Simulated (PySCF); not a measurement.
**As2 (SMILES [As]#[As]): TPSS/def2-TZVPPD**

What is the vertical electron affinity of As2 at TPSS/def2-TZVPPD? 

The results are computed with PySCF 2.14.0.

1 further run of the same task is left out (set aside as unsound or not needed).

**What is known from experiment.**

The values describe the free arsenic dimer and come from reference works. For the ground state, X ¹Σg⁺, the compiled equilibrium bond length is 2.103 Å [1] and the compiled harmonic frequency ωe is 429.6 cm⁻¹ [1]. Both refer to the minimum of the potential curve, so a computed bond length and harmonic frequency can be set directly beside them.

The dissociation energy is given as 3.96 eV [1], 91 kcal/mol [3] and 91.6 kcal/mol [4], the last being an old compiled value. The three agree to within 1 kcal/mol, but reference works often draw on the same measurements, so this need not be independent confirmation. The energy is that of breaking the whole triple bond, and the separated atoms have to be computed in their spin-polarised quartet ground state.

The first ionisation potential is compiled as 9.69 eV [2]. It is a difference in total energy between cation and molecule, not an orbital energy.

The enthalpy of formation of the gas from the elements is listed as 53.30 kcal/mol at 0 K [5] and 53.1 kcal/mol at 298.15 K [5]. These are old values and later evaluations are lower, so neither is a sound benchmark. The comparison would also test the description of solid arsenic, the reference state, as much as that of the molecule.

Sources

[1] a printed reference work, on molecular orbitals and spectroscopic parameters of dimers
[2] a printed reference work, on ionic radii, ionisation potentials and electron affinities
[3] a printed reference work, on polar covalent bond energies of small molecules
[4] a printed reference work, on covalent bond energies and electronegativity of elements
[5] a printed reference work, on standard thermochemical data for arsenic and barium compounds

The runs below aren't set against these values.

### 1 The molecule

As2 has 2 atoms, charge 0, and is taken as a singlet. As SMILES, `[As]#[As]`. Geometry: relaxed at PBE0-D4/def2-TZVP.

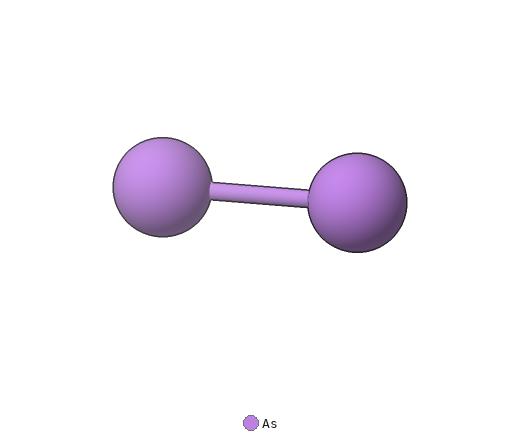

Viewed from a chosen angle; arsenic purple.

### 2 A single-point energy at TPSS/def2-TZVPPD

calc.py

```python
# As2
from pyscf import gto, dft

mol = gto.M(
    atom='''
As     0.000000     0.000000     0.002480
As     0.000000     0.000000     2.091490
''',
    spin=0,
    basis='def2-tzvppd',
    verbose=4,
    max_memory=1860,
)

mf = dft.RKS(mol, xc='tpss')
mf.grids.level = 5
mf.conv_tol = 1e-10
mf.kernel()
if not mf.converged:
    mf = mf.newton().run(mf.mo_coeff, mf.mo_occ)

energy = mf.e_tot
print('Final energy', energy)
```

Command:

```console
$ OMP_NUM_THREADS=1 python calc.py
```

The program printed:

```text
PySCF version 2.14.0

[INPUT] num. atoms = 2
[INPUT] num. electrons = 66
[INPUT] charge = 0
[INPUT] spin (= nelec alpha-beta = 2S) = 0
[INPUT] symmetry False subgroup None
[INPUT] Mole.unit = angstrom
[INPUT] Symbol           X                Y                Z      unit          X                Y                Z       unit  Magmom
[INPUT]  1 As     0.000000000000   0.000000000000   0.002480000000 AA    0.000000000000   0.000000000000   0.004686520789 Bohr   0.0
[INPUT]  2 As     0.000000000000   0.000000000000   2.091490000000 AA    0.000000000000   0.000000000000   3.952343292267 Bohr   0.0

nuclear repulsion = 275.859848776157
number of shells = 36
number of NR pGTOs = 218
number of NR cGTOs = 108
basis = def2-tzvppd
ecp = {}

******** <class 'pyscf.dft.rks.RKS'> ********
method = RKS
initial guess = minao
damping factor = 0
level_shift factor = 0
DIIS = <class 'pyscf.scf.diis.CDIIS'>
diis_start_cycle = 1
diis_space = 8
diis_damp = 0
SCF conv_tol = 1e-10
SCF conv_tol_grad = None
SCF max_cycles = 50
direct_scf = True
direct_scf_tol = 1e-13
XC library pyscf.dft.libxc version 7.0.0
    S. Lehtola, C. Steigemann, M. J.T. Oliveira, and M. A.L. Marques.,  SoftwareX 7, 1–5 (2018)
XC functionals = tpss
    J. Tao, J. P. Perdew, V. N. Staroverov, and G. E. Scuseria.,  Phys. Rev. Lett. 91, 146401 (2003)
    J. Tao, J. P. Perdew, V. N. Staroverov, and G. E. Scuseria.,  Phys. Rev. Lett. 91, 146401 (2003)
radial grids:
    Treutler-Ahlrichs [JCP 102, 346 (1995); DOI:10.1063/1.469408] (M4) radial grids

becke partition: Becke, JCP 88, 2547 (1988); DOI:10.1063/1.454033
pruning grids: <function nwchem_prune>
grids dens level: 5
symmetrized grids: False
atomic radii adjust function: <function treutler_atomic_radii_adjust>
small_rho_cutoff = 0
Set gradient conv threshold to 1e-05
Initial guess from minao.
tot grids = 89472
init E= -4470.36537300656
  HOMO = -0.277964271960186  LUMO = -0.147386216445136  gap/eV = 3.55321
cycle= 1 E= -4471.63092277139  delta_E= -1.27  |g|= 0.729  |ddm|= 1.86
  HOMO = -0.230351337655701  LUMO = -0.118947829119443  gap/eV = 3.03144
cycle= 2 E= -4471.63259176846  delta_E= -0.00167  |g|= 0.715  |ddm|= 0.644
  HOMO = -0.239522248720719  LUMO = -0.119071875563233  gap/eV = 3.27762
cycle= 3 E= -4471.66760040059  delta_E= -0.035  |g|= 0.027  |ddm|= 0.324
  HOMO = -0.244779796399538  LUMO = -0.123458188517804  gap/eV = 3.30133
cycle= 4 E= -4471.66772701299  delta_E= -0.000127  |g|= 0.00814  |ddm|= 0.0382
  HOMO = -0.243849624478813  LUMO = -0.123025353441861  gap/eV = 3.28780
cycle= 5 E= -4471.66774627862  delta_E= -1.93e-05  |g|= 0.0011  |ddm|= 0.00905
  HOMO = -0.243795822746649  LUMO = -0.122904555483973  gap/eV = 3.28962
cycle= 6 E= -4471.66774666407  delta_E= -3.85e-07  |g|= 6.45e-05  |ddm|= 0.00178
  HOMO = -0.243805683734313  LUMO = -0.122913645517754  gap/eV = 3.28964
cycle= 7 E= -4471.66774666466  delta_E= -5.91e-10  |g|= 3.07e-06  |ddm|= 6.72e-05
  HOMO = -0.243804790987199  LUMO = -0.122912813516531  gap/eV = 3.28964
cycle= 8 E= -4471.66774666466  delta_E= -1.82e-12  |g|= 2.67e-07  |ddm|= 8e-06
  HOMO = -0.243804910853635  LUMO = -0.122912897152594  gap/eV = 3.28964
Extra cycle  E= -4471.66774666466  delta_E= 9.09e-13  |g|= 2.96e-07  |ddm|= 7.71e-07
converged SCF energy = -4471.66774666466
Final energy -4471.667746664662
```

Run time: 15 s. Hardware: 1 thread of Arm Neoverse V2, shared host; peak memory 0.57 GiB.

### 3 The doublet anion, same level

input.py

```python
from pyscf import gto, dft

molecule = gto.M(
    atom=[
    ('As', (0.000000, -0.000000, 0.002480)),
    ('As', (-0.000000, 0.000000, 2.091490)),
],
    basis='def2-tzvppd',
    charge=-1,
    max_memory=1860,
    spin=1,
    verbose=3,
)

mf = dft.UKS(molecule, xc='tpss')
mf.conv_tol = 1e-10
mf.grids.level = 5
mf.kernel()
if not mf.converged:
    mf = mf.newton().run(mf.mo_coeff, mf.mo_occ)

etot = mf.e_tot
print(f'total energy: {etot:.8f} hartree')
```

Command:

```console
$ OMP_NUM_THREADS=1 python input.py
```

The program printed:

```text
WARN: HOMO -0.147386216445138 >= LUMO -0.147386216445136

converged SCF energy = -4471.68845446924  <S^2> = 0.75297111  2S+1 = 2.0029689
total energy: -4471.68845447 hartree
```

Run time: 31 s. Hardware: 1 thread of Arm Neoverse V2, shared host; peak memory 0.59 GiB.

### 4 Summary of results

At TPSS/def2-TZVPPD:

| quantity | value |
| --- | --- |
| singlet As2: total energy | -4471.66775 Eh |
| singlet As2: dipole moment | 0.00 D |
| singlet As2: HOMO energy | -6.63 eV |
| singlet As2: LUMO energy | -3.34 eV |
| singlet As2: HOMO–LUMO gap | 3.29 eV |
| doublet anion: total energy | -4471.68845 Eh |
| doublet anion: HOMO energy (highest over α and β) | 2.14 eV |
| doublet anion: LUMO energy (lowest over α and β) | 2.32 eV |
| doublet anion: ⟨S²⟩ | 0.753 |
| vertical electron affinity (to the doublet anion) | 0.563 eV |

In words: At fixed nuclei the extra electron is bound by 0.56 eV (13.0 kcal/mol). The HOMO (doublet anion) lies at positive energy, 2.14 eV, as semi-local functionals often give for anions; only total energies tell whether the electron is bound.
